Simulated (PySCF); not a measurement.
# H2Se: electronic structure in real space, part 2 of 4

For H2Se, the scripts below see where an electron leaves and enters, analyse its density (charges, bond critical points, surface potential), localise its valence orbitals, compute its lowest excited states and pull one bond apart with RHF, UHF and CASSCF.

PySCF 2.14.0; Gaussian basis, gas phase.

**4. Density, bond paths and surface potential (PBE/cc-pvtz)**

File input.py:

```python
import numpy as np
from pyscf import gto, scf, dft
from pyscf.scf import atom_ks, atom_hf
from scipy.linalg import block_diag

def solve(mol, dm0=None, hcore=None):
    mf = (dft.UKS if mol.spin else dft.RKS)(mol, xc='pbe')
    mf.grids.level = 3
    mf = mf.density_fit(auxbasis='def2-universal-jkfit')
    mf.conv_tol, mf.max_cycle = 1e-8, 80
    if hcore is not None:
        mf.get_hcore = lambda *args: hcore
    mf.kernel(dm0)
    if not mf.converged:
        mf = mf.newton().run(mf.mo_coeff, mf.mo_occ, max_cycle=30)
    assert mf.converged, 'SCF not converged'
    return mf

mol = gto.M(atom='''
Se     0.00001    -0.05580     0.00000
H      1.02826     0.94872     0.00000
H     -1.02849     0.94848     0.00000
''', basis='cc-pvtz', charge=0, spin=0, verbose=4)
mf = solve(mol)
mf.analyze()
# spherically averaged free atoms, for the promolecule
atm = atom_ks.get_atm_nrks(mol, xc='pbe')
pro = block_diag(*[(atm[a[0]][2] * atm[a[0]][3]) @ atm[a[0]][2].T for a in mol._atom])
np.savez('result.npz', e=mf.e_tot, c=mf.mo_coeff, occ=mf.mo_occ, eps=mf.mo_energy, pro=pro, dip=mf.dip_moment(verbose=0), s2=mf.spin_square()[0])
```

Run with:

```
OMP_NUM_THREADS=1 python input.py
```

Log:

```text
[ENV] PYSCF_TMPDIR <dir>
[ENV] PYSCF_MAX_MEMORY 1650
[INPUT] verbose = 4
[INPUT] num. atoms = 3
[INPUT] num. electrons = 36
[INPUT] charge = 0
[INPUT] spin (= nelec alpha-beta = 2S) = 0
[INPUT] symmetry False subgroup None
[INPUT] Mole.unit = angstrom
[INPUT] Symbol           X                Y                Z      unit          X                Y                Z       unit  Magmom
[INPUT]  1 Se     0.000010000000  -0.055800000000   0.000000000000 AA    0.000018897261  -0.105446717751   0.000000000000 Bohr   0.0
[INPUT]  2 H      1.028260000000   0.948720000000   0.000000000000 AA    1.943129784845   1.792820968897   0.000000000000 Bohr   0.0
[INPUT]  3 H     -1.028490000000   0.948480000000   0.000000000000 AA   -1.943564421854   1.792367434627   0.000000000000 Bohr   0.0

nuclear repulsion = 25.2898630284944
number of shells = 22
number of NR pGTOs = 143
number of NR cGTOs = 71
basis = cc-pvtz
ecp = {}

******** <class 'pyscf.df.df_jk.DFRKS'> ********
method = DFRKS
initial guess = minao
damping factor = 0
level_shift factor = 0
DIIS = <class 'pyscf.scf.diis.CDIIS'>
diis_start_cycle = 1
diis_space = 8
diis_damp = 0
SCF conv_tol = 1e-08
SCF conv_tol_grad = None
SCF max_cycles = 80
direct_scf = False
XC library pyscf.dft.libxc version 7.0.0
    S. Lehtola, C. Steigemann, M. J.T. Oliveira, and M. A.L. Marques.,  SoftwareX 7, 1–5 (2018)
XC functionals = pbe
    J. P. Perdew, K. Burke, and M. Ernzerhof.,  Phys. Rev. Lett. 77, 3865 (1996)
    J. P. Perdew, K. Burke, and M. Ernzerhof.,  Phys. Rev. Lett. 78, 1396 (1997)
    J. P. Perdew, K. Burke, and M. Ernzerhof.,  Phys. Rev. Lett. 77, 3865 (1996)
    J. P. Perdew, K. Burke, and M. Ernzerhof.,  Phys. Rev. Lett. 78, 1396 (1997)
radial grids:
    Treutler-Ahlrichs [JCP 102, 346 (1995); DOI:10.1063/1.469408] (M4) radial grids

becke partition: Becke, JCP 88, 2547 (1988); DOI:10.1063/1.454033
pruning grids: <function nwchem_prune at 0x7017c0f7f740>
grids dens level: 3
symmetrized grids: False
atomic radii adjust function: <function treutler_atomic_radii_adjust at 0x7017c0f7fce0>
small_rho_cutoff = 0
Set gradient conv threshold to 0.0001
Initial guess from minao.
tot grids = 40040
init E= -2401.53937469901
  HOMO = -0.260205857604244  LUMO = -0.0434960763104524  gap/eV = 5.89697
cycle= 1 E= -2402.41686894208  delta_E= -0.877  |g|= 0.268  |ddm|= 1.37
  HOMO = -0.197321122828066  LUMO = -0.0147375533141734  gap/eV = 4.96835
cycle= 2 E= -2402.42132173015  delta_E= -0.00445  |g|= 0.153  |ddm|= 0.394
  HOMO = -0.220607711486227  LUMO = -0.0257524055118541  gap/eV = 5.30228
cycle= 3 E= -2402.42542816961  delta_E= -0.00411  |g|= 0.044  |ddm|= 0.181
  HOMO = -0.217414470268649  LUMO = -0.0243452094426173  gap/eV = 5.25368
cycle= 4 E= -2402.42602924255  delta_E= -0.000601  |g|= 0.00255  |ddm|= 0.0383
  HOMO = -0.218264615914298  LUMO = -0.0248087078740413  gap/eV = 5.26420
cycle= 5 E= -2402.42603044919  delta_E= -1.21e-06  |g|= 0.00106  |ddm|= 0.00325
  HOMO = -0.21809527047319  LUMO = -0.0247101621090726  gap/eV = 5.26228
cycle= 6 E= -2402.42603073761  delta_E= -2.88e-07  |g|= 8.37e-05  |ddm|= 0.000831
  HOMO = -0.218096219903106  LUMO = -0.0247071944334607  gap/eV = 5.26238
cycle= 7 E= -2402.42603073967  delta_E= -2.06e-09  |g|= 5.55e-06  |ddm|= 6.93e-05
  HOMO = -0.218096000800444  LUMO = -0.0247084225132035  gap/eV = 5.26234
Extra cycle  E= -2402.42603073969  delta_E= -1.36e-11  |g|= 3.2e-06  |ddm|= 9.29e-06
converged SCF energy = -2402.42603073969
**** SCF Summaries ****
Total Energy =                       -2402.426030739688485
Nuclear Repulsion Energy =              25.289863028494416
One-electron Energy =                -3394.537370644810380
Two-electron Energy =                  966.821476876627344
Two-electron Coulomb Energy =         1054.305621379788136
DFT Exchange-Correlation Energy =      -87.484144503160834
HOMO-LUMO gap [eV] =                     5.262344044247078
**** MO energy ****
MO #1   energy= -452.111459564475  occ= 2
MO #2   energy= -57.424583967829   occ= 2
MO #3   energy= -51.5737466333907  occ= 2
MO #4   energy= -51.5726094394507  occ= 2
MO #5   energy= -51.5700203402822  occ= 2
MO #6   energy= -7.55215694297698  occ= 2
MO #7   energy= -5.54332249204047  occ= 2
MO #8   energy= -5.53967316232508  occ= 2
MO #9   energy= -5.53093196490113  occ= 2
MO #10  energy= -1.98418153429393  occ= 2
MO #11  energy= -1.9832718396021   occ= 2
MO #12  energy= -1.97630735275425  occ= 2
MO #13  energy= -1.97360363815307  occ= 2
MO #14  energy= -1.97249086767315  occ= 2
MO #15  energy= -0.660182131863102 occ= 2
MO #16  energy= -0.386706212583465 occ= 2
MO #17  energy= -0.323168222406514 occ= 2
MO #18  energy= -0.218096000800444 occ= 2
MO #19  energy= -0.0247084225132035 occ= 0
MO #20  energy= -0.00912480890666156 occ= 0
MO #21  energy= 0.151262143252893  occ= 0
MO #22  energy= 0.165221848411015  occ= 0
MO #23  energy= 0.205718706028235  occ= 0
MO #24  energy= 0.208328777824441  occ= 0
MO #25  energy= 0.22931283210274   occ= 0
MO #26  energy= 0.254707222525016  occ= 0
MO #27  energy= 0.262147499535409  occ= 0
MO #28  energy= 0.300661068390741  occ= 0
MO #29  energy= 0.359575532048162  occ= 0
MO #30  energy= 0.47991688215413   occ= 0
MO #31  energy= 0.540542804041805  occ= 0
MO #32  energy= 0.711246205630686  occ= 0
MO #33  energy= 0.741854208048959  occ= 0
MO #34  energy= 0.783360362088772  occ= 0
MO #35  energy= 0.822484215390201  occ= 0
MO #36  energy= 1.00385117107312   occ= 0
MO #37  energy= 1.0726466541009    occ= 0
MO #38  energy= 1.18570625420998   occ= 0
MO #39  energy= 1.31908360750882   occ= 0
MO #40  energy= 1.3228148240561    occ= 0
MO #41  energy= 1.35309504494756   occ= 0
MO #42  energy= 1.38333530384457   occ= 0
MO #43  energy= 1.4178925946676    occ= 0
MO #44  energy= 1.44702021978117   occ= 0
MO #45  energy= 1.4534546622675    occ= 0
MO #46  energy= 1.51072561928527   occ= 0
MO #47  energy= 1.51435183143386   occ= 0
MO #48  energy= 1.51528104721031   occ= 0
MO #49  energy= 1.56760652953241   occ= 0
MO #50  energy= 1.56859275676001   occ= 0
MO #51  energy= 1.62778931962585   occ= 0
MO #52  energy= 2.00762516587311   occ= 0
MO #53  energy= 2.3335579560285    occ= 0
MO #54  energy= 2.49693597099396   occ= 0
MO #55  energy= 3.0752722272051    occ= 0
MO #56  energy= 3.1111296369858    occ= 0
MO #57  energy= 3.11376280400353   occ= 0
MO #58  energy= 3.24358411663008   occ= 0
MO #59  energy= 3.26932767841843   occ= 0
MO #60  energy= 3.40312147873863   occ= 0
MO #61  energy= 3.4408521057558    occ= 0
MO #62  energy= 3.46957664775506   occ= 0
MO #63  energy= 3.55645003474652   occ= 0
MO #64  energy= 3.81233016807925   occ= 0
MO #65  energy= 3.82088856447017   occ= 0
MO #66  energy= 3.84362480463578   occ= 0
MO #67  energy= 3.89869367982815   occ= 0
MO #68  energy= 4.03616569743977   occ= 0
MO #69  energy= 4.08597965962532   occ= 0
MO #70  energy= 4.75000916172012   occ= 0
MO #71  energy= 5.018272266204     occ= 0
 ** Mulliken pop on meta-lowdin orthogonal AOs  **
 ** Mulliken pop  **
pop of  0 Se 1s           1.99999
pop of  0 Se 2s           1.99980
pop of  0 Se 3s           1.99895
pop of  0 Se 4s           1.74757
pop of  0 Se 5s           0.00477
pop of  0 Se 6s           0.00125
pop of  0 Se 2px          1.99998
pop of  0 Se 2py          1.99998
pop of  0 Se 2pz          1.99998
pop of  0 Se 3px          1.99973
pop of  0 Se 3py          1.99975
pop of  0 Se 3pz          1.99981
pop of  0 Se 4px          1.02260
pop of  0 Se 4py          1.34820
pop of  0 Se 4pz          1.99185
pop of  0 Se 5px          0.01399
pop of  0 Se 5py          0.00551
pop of  0 Se 5pz          0.00095
pop of  0 Se 6px          0.00088
pop of  0 Se 6py          0.00023
pop of  0 Se 6pz          0.00017
pop of  0 Se 3dxy         1.99965
pop of  0 Se 3dyz         1.99982
pop of  0 Se 3dz^2        1.99980
pop of  0 Se 3dxz         1.99981
pop of  0 Se 3dx2-y2      1.99975
pop of  0 Se 4dxy         0.00688
pop of  0 Se 4dyz         0.00281
pop of  0 Se 4dz^2        0.00508
pop of  0 Se 4dxz         0.00015
pop of  0 Se 4dx2-y2      0.00134
pop of  0 Se 5dxy         0.00064
pop of  0 Se 5dyz         0.00012
pop of  0 Se 5dz^2        0.00010
pop of  0 Se 5dxz         0.00003
pop of  0 Se 5dx2-y2      0.00007
pop of  0 Se 4f-3         0.00052
pop of  0 Se 4f-2         0.00000
pop of  0 Se 4f-1         0.00079
pop of  0 Se 4f+0         0.00055
pop of  0 Se 4f+1         0.00028
pop of  0 Se 4f+2         0.00001
pop of  0 Se 4f+3         0.00002
pop of  1 H 1s            0.90753
pop of  1 H 2s            0.00720
pop of  1 H 3s            0.00090
pop of  1 H 2px           0.00216
pop of  1 H 2py           0.00247
pop of  1 H 2pz           0.00195
pop of  1 H 3px           0.00007
pop of  1 H 3py           0.00011
pop of  1 H 3pz           0.00000
pop of  1 H 3dxy          0.00033
pop of  1 H 3dyz          0.00001
pop of  1 H 3dz^2         0.00014
pop of  1 H 3dxz          0.00002
pop of  1 H 3dx2-y2       0.00004
pop of  2 H 1s            0.90753
pop of  2 H 2s            0.00720
pop of  2 H 3s            0.00090
pop of  2 H 2px           0.00216
pop of  2 H 2py           0.00247
pop of  2 H 2pz           0.00195
pop of  2 H 3px           0.00007
pop of  2 H 3py           0.00011
pop of  2 H 3pz           0.00000
pop of  2 H 3dxy          0.00033
pop of  2 H 3dyz          0.00001
pop of  2 H 3dz^2         0.00014
pop of  2 H 3dxz          0.00002
pop of  2 H 3dx2-y2       0.00004
 ** Mulliken atomic charges  **
charge of    0Se =     -0.15413
charge of    1H =      0.07707
charge of    2H =      0.07707
Dipole moment(X, Y, Z, Debye): -0.00009,  0.78444,  0.00000
Spherically averaged atomic KS for {'Se', 'H'}

******** <class 'pyscf.scf.atom_ks.AtomSphAverageRKS'> ********
method = AtomSphAverageRKS
initial guess = vsap
damping factor = 0
level_shift factor = 0
diis_start_cycle = 1
diis_space = 12
SCF conv_tol = 1e-09
SCF conv_tol_grad = None
SCF max_cycles = 50
direct_scf = True
direct_scf_tol = 1e-13
XC library pyscf.dft.libxc version 7.0.0
    S. Lehtola, C. Steigemann, M. J.T. Oliveira, and M. A.L. Marques.,  SoftwareX 7, 1–5 (2018)
XC functionals = pbe
    J. P. Perdew, K. Burke, and M. Ernzerhof.,  Phys. Rev. Lett. 77, 3865 (1996)
    J. P. Perdew, K. Burke, and M. Ernzerhof.,  Phys. Rev. Lett. 78, 1396 (1997)
    J. P. Perdew, K. Burke, and M. Ernzerhof.,  Phys. Rev. Lett. 77, 3865 (1996)
    J. P. Perdew, K. Burke, and M. Ernzerhof.,  Phys. Rev. Lett. 78, 1396 (1997)
radial grids:
    Treutler-Ahlrichs [JCP 102, 346 (1995); DOI:10.1063/1.469408] (M4) radial grids

becke partition: Becke, JCP 88, 2547 (1988); DOI:10.1063/1.454033
pruning grids: <function nwchem_prune at 0x7017c0f7f740>
grids dens level: 3
symmetrized grids: False
atomic radii adjust function: <function treutler_atomic_radii_adjust at 0x7017c0f7fce0>
User specified grid scheme (100, 434)
small_rho_cutoff = 0
Set gradient conv threshold to 3.16228e-05
tot grids = 22928
init E= -2375.83772129671
cycle= 1 E= -2375.8409868699  delta_E= -0.00327  |g|=    0  |ddm|= 0.285
cycle= 2 E= -2375.84154255831  delta_E= -0.000556  |g|=    0  |ddm|= 0.24
cycle= 3 E= -2375.84720548764  delta_E= -0.00566  |g|=    0  |ddm|= 0.122
cycle= 4 E= -2375.84720931512  delta_E= -3.83e-06  |g|=    0  |ddm|= 0.0126
cycle= 5 E= -2375.84721797035  delta_E= -8.66e-06  |g|=    0  |ddm|= 0.00606
cycle= 6 E= -2375.8472179988  delta_E= -2.84e-08  |g|=    0  |ddm|= 0.00161
cycle= 7 E= -2375.84721825085  delta_E= -2.52e-07  |g|=    0  |ddm|= 0.000821
cycle= 8 E= -2375.84721825101  delta_E= -1.59e-10  |g|=    0  |ddm|= 8.09e-05
Extra cycle  E= -2375.84721825105  delta_E= -4.05e-11  |g|=    0  |ddm|= 6.49e-05
Atomic HF for atom  Se  converged. SCF energy = -2375.84721825105

******** <class 'pyscf.scf.atom_ks.AtomSphAverageRKS'> ********
method = AtomSphAverageRKS
initial guess = vsap
damping factor = 0
level_shift factor = 0
diis_start_cycle = 1
diis_space = 12
SCF conv_tol = 1e-09
SCF conv_tol_grad = None
SCF max_cycles = 50
direct_scf = True
direct_scf_tol = 1e-13
XC library pyscf.dft.libxc version 7.0.0
    S. Lehtola, C. Steigemann, M. J.T. Oliveira, and M. A.L. Marques.,  SoftwareX 7, 1–5 (2018)
XC functionals = pbe
    J. P. Perdew, K. Burke, and M. Ernzerhof.,  Phys. Rev. Lett. 77, 3865 (1996)
    J. P. Perdew, K. Burke, and M. Ernzerhof.,  Phys. Rev. Lett. 78, 1396 (1997)
    J. P. Perdew, K. Burke, and M. Ernzerhof.,  Phys. Rev. Lett. 77, 3865 (1996)
    J. P. Perdew, K. Burke, and M. Ernzerhof.,  Phys. Rev. Lett. 78, 1396 (1997)
radial grids:
    Treutler-Ahlrichs [JCP 102, 346 (1995); DOI:10.1063/1.469408] (M4) radial grids

becke partition: Becke, JCP 88, 2547 (1988); DOI:10.1063/1.454033
pruning grids: <function nwchem_prune at 0x7017c0f7f740>
grids dens level: 3
symmetrized grids: False
atomic radii adjust function: <function treutler_atomic_radii_adjust at 0x7017c0f7fce0>
User specified grid scheme (100, 434)
small_rho_cutoff = 0
Set gradient conv threshold to 3.16228e-05
tot grids = 26240
init E= 24.8459415860563
cycle= 1 E= 24.8318912349086  delta_E= -0.0141  |g|=    0  |ddm|= 0.336
cycle= 2 E= 24.8315113233525  delta_E= -0.00038  |g|=    0  |ddm|= 0.0519
cycle= 3 E= 24.8314971762284  delta_E= -1.41e-05  |g|=    0  |ddm|= 0.0103
cycle= 4 E= 24.8314966688943  delta_E= -5.07e-07  |g|=    0  |ddm|= 0.00193
cycle= 5 E= 24.8314966505608  delta_E= -1.83e-08  |g|=    0  |ddm|= 0.000368
cycle= 6 E= 24.8314966498992  delta_E= -6.62e-10  |g|=    0  |ddm|= 6.98e-05
Extra cycle  E= 24.8314966498754  delta_E= -2.39e-11  |g|=    0  |ddm|= 1.33e-05
Atomic HF for atom  H  converged. SCF energy = 24.8314966498754
```

It took 3.3 s on 1 thread of Intel Xeon 6975P-C (Granite Rapids), shared host; peak memory 0.22 GiB.

**5. Post-processing**

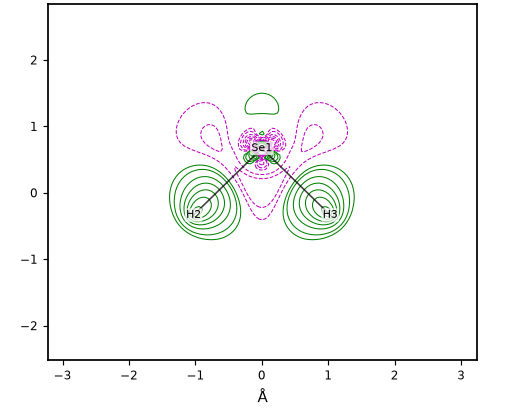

Deformation density (molecule less spherical, spin-averaged free atoms) in the molecular plane; contours at ±0.05 to ±0.8 e/Å³; solid green lines: gain, dashed magenta lines: loss.

*Describe the bonding that the map shows.*

Se1–H2 and Se1–H3: +0.31 e/Å³ at the bond critical point (bond length 1.44 Å, Mayer order 1.0). In all, 0.6 electrons are displaced relative to the promolecule.

*Where do the Hirshfeld charges lie?*

The highest Hirshfeld charge is on H2 and H3 (+0.03 e), the lowest on Se1 (−0.05 e).

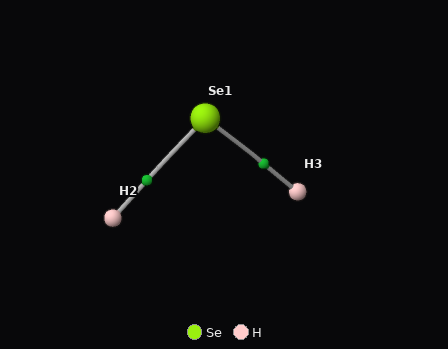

Molecular graph of the electron density (QTAIM): bond paths, bond critical points (green), ring points (magenta, if any); weak paths are dashed.

*How many critical points of each kind are there, and does the count close?*

3 nuclei, 2 bond, 0 ring and 0 cage critical points: 3 − 2 + 0 − 0 = 1, as the Poincaré–Hopf relation requires.

*What does the calculation give at each kind of bond critical point?*

| bond | length (Å) | ρ (a.u.) | ∇²ρ (a.u.) | ε | H (a.u.) |
| --- | --- | --- | --- | --- | --- |
| Se1–H2 (×2) | 1.437 | 0.186 | −0.31 | 0.11 | −0.162 |

*What kind of interaction is Se1–H2?*

Shared-shell (covalent): ρ = 0.186, ∇²ρ = −0.31, H = −0.162 a.u.

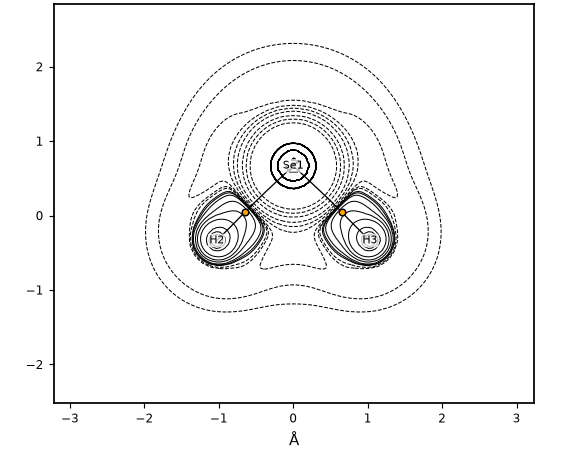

Negative Laplacian of the density (−∇²ρ) in the molecular plane (solid lines positive, dashed lines negative, contours at ±0.02 to ±8 a.u.), with bond paths and bond critical points (dots).

*At which bond critical points in this plane is charge locally concentrated, and at which depleted?*

Concentrated (∇²ρ < 0): Se1–H2 and Se1–H3 (−0.31 a.u.). At none is it depleted.

*Where along Se1–H2 does the critical point lie?*

0.90 Å from Se1 and 0.54 Å from H2.

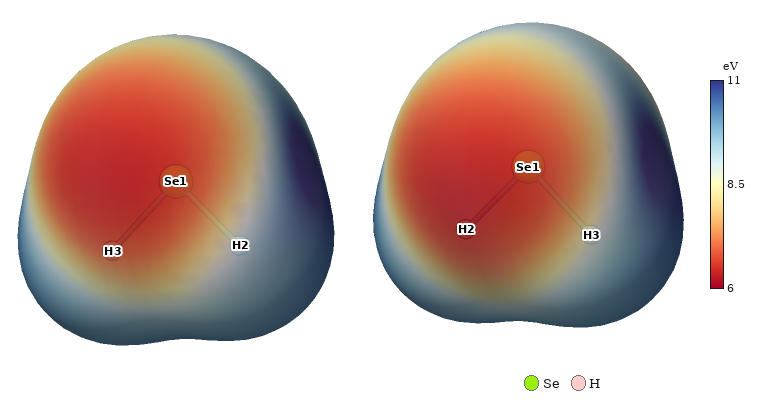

Average local ionisation energy on the surface of electron density 0.001 a.u. (back view left, front view right).

*Locate the minima of the map.*

The lowest local ionisation energy is 6.3 eV, 2.4 Å from Se1, and at symmetry-equivalent points. For comparison, the highest occupied orbital lies at −5.9 eV.

*What volume does the surface enclose, and what is the dipole moment?*

About 55 Å³; the dipole moment is 0.8 D.

[end of part 2 of 4]
